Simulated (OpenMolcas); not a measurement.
**CH3 (methyl radical): a chain of runs**

Wanted: the energy (UHF/3-21G), then a single-point energy (CASSCF(3,3)/3-21G), then a single-point energy (CASPT2(3,3)/3-21G), then a single-point energy (SC-NEVPT2(3,3)/3-21G), then a single-point energy (MRCI(3,3)/3-21G) of CH3 (methyl radical). 

The results are computed with OpenMolcas 26.06.

**Experimental background.**

The values concern the free radical, except for two hyperfine splittings taken in condensed surroundings.

The adiabatic ionisation energy from ZEKE photoelectron spectroscopy of the gas-phase radical is 9.8380 ± 0.0004 eV, as compiled in [4]. Other reference works give 9.843 eV [5] and 9.84 eV [6] for the first ionisation energy.

The compiled electron affinity is 0.08 ± 0.03 eV [1]. Photoelectron imaging at 3.5 eV of a fragment from photodissociated pyruvate anions gave an adiabatic value of about 0.1 eV; the fragment was identified as CH₃⁻ with the help of a molecular dynamics simulation [2]. This is a consistency check rather than a finer measurement.

The compiled enthalpy of formation at 298 K is 145.7 kJ/mol [7] or 146.7 kJ/mol [8], and a standard value of 145.7 kJ/mol also appears in [9]. At 0 K it is 150.0 kJ/mol [8], the more direct counterpart of a calculation without thermal terms. At 298.16 K the gas has a compiled heat capacity Cp of 9.25 cal/(mol K) and an entropy of 46.38 cal/(mol K) [3].

The compiled H₂C–H dissociation energy is 462 kJ/mol [5], which matches a bond enthalpy near 298 K. A static well depth lies higher by roughly 30 kJ/mol, mainly because the radical loses zero-point energy when the bond breaks.

The radical is planar, with H–C–H angles of 120° [11]. Compiled C–H lengths are 1.074 Å [5], 1.079 Å [11] and 1.091 Å [10]. The last is unusually long against the accepted length of about 1.08 Å, and the other two are not a test at the level of a few thousandths of an ångström.

The isotropic ¹³C coupling, measured by EPR in liquid solution, is 3.85 mT as compiled in [13]. Out-of-plane vibration mixes carbon s character into the singly occupied orbital, so a calculation at the fixed planar geometry should fall below this value.

For CD₃, made by 248 nm photolysis of CD₃CN in a frozen ionic liquid at 50 K, the line separation is 3.3 G, against a quoted literature value of 3.4 G; the lines overlap the signal of another radical [12]. A calculated proton coupling must be divided by about 6.5 before its magnitude is compared.

Sources

[1] a printed reference work, on electron affinities of molecules and radicals
[2] "Photochemistry of the pyruvate anion produces CO2, CO, CH3–, CH3, and a low energy electron" (2022, doi:10.1038/s41467-022-28582-4)
[3] a printed reference work, on ab initio thermochemistry of hydrogen abstraction reactions
[4] a printed reference work, on photoelectron spectroscopy and thermochemistry of reactive organic molecules
[5] a printed reference work, on structure and properties of AH3 type molecules
[6] a printed reference work, on gas-phase proton affinities and ionisation energies
[7] a printed reference work, on hydrocarbon photochemistry in outer planet atmospheres
[8] a printed reference work, on gas-phase enthalpies of formation of atmospheric species
[9] a printed reference work, on standard thermodynamic properties of chemical substances
[10] a printed reference work, on fitting interatomic potentials for hydrocarbons
[11] a printed reference work, on INDO calculated versus experimental small molecule geometries
[12] "EPR Study of Radicals in Irradiated Ionic Liquids and Implications for the Radiation Stability of Ionic Liquid-Based Extraction Systems" (2007, arXiv:physics/0703027)
[13] a printed reference work, on EPR hyperfine couplings of sigma-type organic radicals

The runs below aren't set against these values.

## (1) The structure to begin with

CH3 has 4 atoms, charge 0, and is taken as a doublet. SMILES: `[CH3]`. The C1–H2 distance was set to 1.890 Å, away from the relaxed value. At this shape a bond of the SMILES string is far longer than usual.

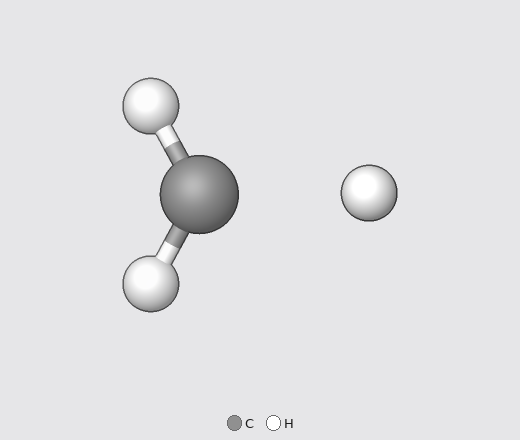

The structure, seen from a chosen angle (carbon grey, hydrogen white).

## (2) A single-point energy at UHF/3-21G (run 1)

step1.inp reads:

```
>>> EXPORT MOLCAS_PRINT=2
&GATEWAY
BasLib=$CurrDir
Coord
4
angstrom
C       -0.068399      -0.676410      -0.440391
H        0.091200       0.901900       0.587200
H       -0.951599      -0.844010      -1.039091
H        0.723601      -1.410710      -0.428991
Basis=3-21G
Group=NoSym
&SEWARD
&SCF
UHF
Spin=2
Scramble=0.25
PrOrbitals=1 1
```

The basis set 3-21G is read from a file made from the Basis Set Exchange's data (not shown).

Run with:

```console
export MOLCAS_MEM=1860
pymolcas step1.inp > step1.log
```

The log of the run:

```text
--- Start Module: gateway ---
[...]
--- Stop Module: gateway /rc=_RC_ALL_IS_WELL_ ---
--- Start Module: seward ---
[...]
      Basis functions           15
--- Stop Module: seward /rc=_RC_ALL_IS_WELL_ ---
--- Start Module: scf ---
[...]
       Convergence after  23 Iterations
[...]
::    Total SCF energy                                -39.2269487463
[...]
      Total spin, S                                     0.7673871272
[...]
      Total electronic charge=    9.000000
      Total            charge=   -0.000000
[...]
      Dipole Moment (debye):
      Origin of the operator (angstrom)=   -0.0638   -0.6310   -0.4109
                   X= -4.8739E-02               Y= -4.8196E-01               Z= -3.1385E-01           Total=  5.7720E-01
      Quadrupole Moment (debye*angstrom):
[...]
--- Stop Module: scf /rc=_RC_ALL_IS_WELL_ ---
[...]
```

Wall time 1.8 s (1 thread of Arm Neoverse V2, shared host); peak memory 0.37 GiB.

## (3) A single-point energy at CASSCF(3,3)/3-21G (run 2)

step2.inp reads:

```
&GATEWAY
BASLIB = $CurrDir
COORD
4
angstrom
C       -0.068399      -0.676410      -0.440391
H        0.091200       0.901900       0.587200
H       -0.951599      -0.844010      -1.039091
H        0.723601      -1.410710      -0.428991
BASIS = 3-21G
GROUP = NoSym
&SEWARD
&RASSCF
FILEORB = $CurrDir/step1.UnaOrb
SPIN = 2
NACTEL = 3 0 0
INACTIVE = 3
RAS2 = 3
ORBLISTING = Nothing
ORBAPPEAR = Compact
```

The basis set 3-21G is read from a file made from the Basis Set Exchange's data (not shown).

Run with:

```console
export MOLCAS_MEM=1860
pymolcas step2.inp > step2.log
```

The log of the run:

```text
--- Start Module: gateway ---
[...]
--- Stop Module: gateway /rc=_RC_ALL_IS_WELL_ ---
--- Start Module: seward ---
[...]
      Basis functions           15
--- Stop Module: seward /rc=_RC_ALL_IS_WELL_ ---
--- Start Module: rasscf ---
[...]
      Number of active orbitals                  3
[...]
      Spin quantum number                      0.5
[...]
      Active orbitals                            3
[...]
      Number of CSFs                             8
[...]
      Number of root(s) required                 1
[...]
      Convergence after  8 iterations
[...]
      printout of CI-coefficients larger than  0.05 for root  1
      energy=     -39.250358
      conf/sym  111     Coeff  Weight
             1  2u0  -0.93398 0.87232
             4  udu   0.17641 0.03112
             6  uud   0.10185 0.01037
             8  0u2  -0.29357 0.08619
      Natural orbitals and occupation numbers for root  1
      sym 1:   1.786133   1.000000   0.213867
      ************************************************************************************************************************
      *                                                    Final results                                                     *
[...]
::    RASSCF root number  1 Total energy:    -39.25035829
[...]
      Total electronic charge=    9.000000
      Total            charge=   -0.000000
[...]
      Dipole Moment (debye):
      Origin of the operator (angstrom)=   -0.0638   -0.6310   -0.4109
                   X= -4.7780E-02               Y= -4.7252E-01               Z= -3.0772E-01           Total=  5.6590E-01
      Quadrupole Moment (debye*angstrom):
[...]
--- Stop Module: rasscf /rc=_RC_ALL_IS_WELL_ ---
[...]
```

It took 1.5 s on 1 thread of Arm Neoverse V2, shared host; peak memory 0.37 GiB.

## (4) A single-point energy at CASPT2(3,3)/3-21G (run 3)

step3.input reads:

```
&gateway
  baslib = $CurrDir
  coord
  4
  angstrom
  C       -0.068399      -0.676410      -0.440391
  H        0.091200       0.901900       0.587200
  H       -0.951599      -0.844010      -1.039091
  H        0.723601      -1.410710      -0.428991
  basis = 3-21G
  group = NoSym

&seward

&rasscf
  fileorb = $CurrDir/step2.RasOrb
  spin = 2
  nactel = 3 0 0
  inactive = 3
  ras2 = 3
  orblisting = Nothing
  orbappear = Compact

&caspt2
  imaginary = 0.1
  frozen = 1
```

The basis set 3-21G is read from a file made from the Basis Set Exchange's data (not shown).

Run with:

```console
export MOLCAS_MEM=1860
pymolcas step3.input > step3.log
```

The log of the run:

```text
--- Start Module: gateway ---
[...]
--- Stop Module: gateway /rc=_RC_ALL_IS_WELL_ ---
[...]
      Basis functions           15
[...]
--- Start Module: rasscf ---
[...]
      Number of active orbitals                  3
[...]
      Spin quantum number                      0.5
[...]
      Active orbitals                            3
[...]
      Number of CSFs                             8
[...]
      Number of root(s) required                 1
[...]
      Convergence after  4 iterations
[...]
      printout of CI-coefficients larger than  0.05 for root  1
      energy=     -39.250358
      conf/sym  111     Coeff  Weight
             1  2u0  -0.93398 0.87232
             4  udu   0.17641 0.03112
             6  uud   0.10185 0.01037
             8  0u2  -0.29357 0.08619
      Natural orbitals and occupation numbers for root  1
      sym 1:   1.786133   1.000000   0.213867
      ************************************************************************************************************************
      *                                                    Final results                                                     *
[...]
::    RASSCF root number  1 Total energy:    -39.25035829
[...]
      Total electronic charge=    9.000000
      Total            charge=   -0.000000
[...]
      Dipole Moment (debye):
      Origin of the operator (angstrom)=   -0.0638   -0.6310   -0.4109
                   X= -4.7780E-02               Y= -4.7251E-01               Z= -3.0772E-01           Total=  5.6590E-01
      Quadrupole Moment (debye*angstrom):
[...]
--- Stop Module: rasscf /rc=_RC_ALL_IS_WELL_ ---
--- Start Module: caspt2 ---
[...]
      E2 (Variational):          -0.0609876131
      Total energy:             -39.3113459018
[...]
      Reference weight:           0.97710
[...]
::    CASPT2 Root  1     Total energy:    -39.31134590
[...]
```

Run time: 1.6 s. Hardware: 1 thread of Arm Neoverse V2, shared host; peak memory 0.37 GiB.

## (5) A single-point energy at SC-NEVPT2(3,3)/3-21G (run 4)

step4.input reads:

```
&gateway
 baslib = $CurrDir
 coord
 4
 angstrom
 C       -0.068399      -0.676410      -0.440391
 H        0.091200       0.901900       0.587200
 H       -0.951599      -0.844010      -1.039091
 H        0.723601      -1.410710      -0.428991
 basis = 3-21G
 group = NoSym

&seward

&rasscf
 fileorb = $CurrDir/step2.RasOrb
 spin = 2
 nactel = 3 0 0
 inactive = 3
 ras2 = 3
 orblisting = Nothing
 orbappear = Compact

&caspt2
 sc-nevpt2
 frozen = 1
```

The basis set 3-21G is read from a file made from the Basis Set Exchange's data (not shown).

Run with:

```console
export MOLCAS_MEM=1860
pymolcas step4.input > step4.log
```

The log of the run:

```text
--- Start Module: gateway ---
[...]
--- Stop Module: gateway /rc=_RC_ALL_IS_WELL_ ---
[...]
      Basis functions           15
[...]
--- Start Module: rasscf ---
[...]
      Number of active orbitals                  3
[...]
      Spin quantum number                      0.5
[...]
      Active orbitals                            3
[...]
      Number of CSFs                             8
[...]
      Number of root(s) required                 1
[...]
      Convergence after  4 iterations
[...]
      printout of CI-coefficients larger than  0.05 for root  1
      energy=     -39.250358
      conf/sym  111     Coeff  Weight
             1  2u0  -0.93398 0.87232
             4  udu   0.17641 0.03112
             6  uud   0.10185 0.01037
             8  0u2  -0.29357 0.08619
      Natural orbitals and occupation numbers for root  1
      sym 1:   1.786133   1.000000   0.213867
      ************************************************************************************************************************
      *                                                    Final results                                                     *
[...]
::    RASSCF root number  1 Total energy:    -39.25035829
[...]
      Total electronic charge=    9.000000
      Total            charge=   -0.000000
[...]
      Dipole Moment (debye):
      Origin of the operator (angstrom)=   -0.0638   -0.6310   -0.4109
                   X= -4.7780E-02               Y= -4.7251E-01               Z= -3.0772E-01           Total=  5.6590E-01
      Quadrupole Moment (debye*angstrom):
[...]
--- Stop Module: rasscf /rc=_RC_ALL_IS_WELL_ ---
[...]
      E2 (Variational):          -0.0600879769
[...]
      E2 (Variational):          -0.0599208515
      Total energy:             -39.3102791402
[...]
      Reference weight:           0.97763
[...]
::    SC-NEVPT2 Root  1     Total energy:    -39.31027914
[...]
```

Wall time 1.5 s (1 thread of Arm Neoverse V2, shared host); peak memory 0.37 GiB.

## (6) The energy at MRCI(3,3)/3-21G (run 5)

step5.inp reads:

```
* CH3 MRCI

&gateway
  baslib=$CurrDir
  coord
  4
  angstrom
  C       -0.068399      -0.676410      -0.440391
  H        0.091200       0.901900       0.587200
  H       -0.951599      -0.844010      -1.039091
  H        0.723601      -1.410710      -0.428991
  basis=3-21G
  group=NoSym

&seward

&rasscf
  fileorb=$CurrDir/step2.RasOrb
  spin=2
  nactel=3 0 0
  inactive=3
  ras2=3
  orblisting=Nothing
  orbappear=Compact

&motra
  lumorb
  frozen=1

&guga
  electrons=7
  spin=2
  inactive=2
  active=3
  ciall=1

&mrci
  sdci
```

The basis set 3-21G is read from a file made from the Basis Set Exchange's data (not shown).

Run with:

```console
export MOLCAS_MEM=1860
pymolcas step5.inp > step5.log
```

The log of the run:

```text
--- Start Module: gateway ---
[...]
      Basis functions           15
[...]
      Number of active orbitals                  3
[...]
      Spin quantum number                      0.5
[...]
      Active orbitals                            3
[...]
      Number of CSFs                             8
[...]
      Number of root(s) required                 1
[...]
      Convergence after  4 iterations
[...]
      printout of CI-coefficients larger than  0.05 for root  1
      energy=     -39.250358
      conf/sym  111     Coeff  Weight
             1  2u0  -0.93398 0.87232
             4  udu   0.17641 0.03112
             6  uud   0.10185 0.01037
             8  0u2  -0.29357 0.08619
      Natural orbitals and occupation numbers for root  1
      sym 1:   1.786133   1.000000   0.213867
      ************************************************************************************************************************
      *                                                    Final results                                                     *
[...]
::    RASSCF root number  1 Total energy:    -39.25035829
[...]
      Dipole Moment (debye):
      Origin of the operator (angstrom)=   -0.0638   -0.6310   -0.4109
                   X= -4.7780E-02               Y= -4.7251E-01               Z= -3.0772E-01           Total=  5.6590E-01
      Quadrupole Moment (debye*angstrom):
[...]
--- Start Module: guga ---
[...]
       (But an ACPF correction will be computed)
       USE THE DEFAULT ACPF G-VALUE GFAC=  0.28571428571428570
[...]
                      CI ENERGY:   -39.32420120
[...]
                ACPF CORRECTION:    -0.00199232
[...]
      Total electronic charge=    9.000000
      Total            charge=    0.000000
[...]
     ACPF CORRECTION:     -0.00199232
[...]
  CI State   1     Total energy:    -39.32420120     QDav:     -0.00281968     QACPF:     -0.00199232
[...]
```

Run time: 1.6 s. Hardware: 1 thread of Arm Neoverse V2, shared host; peak memory 0.37 GiB.

## (7) Summary of results

```
                                                   quantity         value
                             run 1, UHF/3-21G: total energy  -39.22695 Eh
                            run 1, UHF/3-21G: dipole moment        0.58 D
       run 1, UHF/3-21G: HOMO energy (highest over α and β)     -11.20 eV
        run 1, UHF/3-21G: LUMO energy (lowest over α and β)       4.06 eV
                                     run 1, UHF/3-21G: ⟨S²⟩         1.356
                     run 2, CASSCF(3,3)/3-21G: total energy  -39.25036 Eh
   run 2, CASSCF(3,3)/3-21G: dipole moment (CASSCF density)        0.57 D
                     run 3, CASPT2(3,3)/3-21G: total energy  -39.31135 Eh
   run 3, CASPT2(3,3)/3-21G: dipole moment (CASSCF density)        0.57 D
                  run 4, SC-NEVPT2(3,3)/3-21G: total energy  -39.31028 Eh
run 4, SC-NEVPT2(3,3)/3-21G: dipole moment (CASSCF density)        0.57 D
                       run 5, MRCI(3,3)/3-21G: total energy  -39.32420 Eh
     run 5, MRCI(3,3)/3-21G: dipole moment (CASSCF density)        0.57 D
```

In words: ⟨S²⟩ (run 1, UHF/3-21G) is 1.36 where a pure doublet has 0.75: the reference is spin-contaminated. Mulliken charges (run 3, CASPT2(3,3)/3-21G) of the CASSCF density run from -0.42 on C1 to +0.20 on H3; they depend strongly on the basis. Mulliken charges (run 4, SC-NEVPT2(3,3)/3-21G) of the CASSCF density run from -0.42 on C1 to +0.20 on H3.
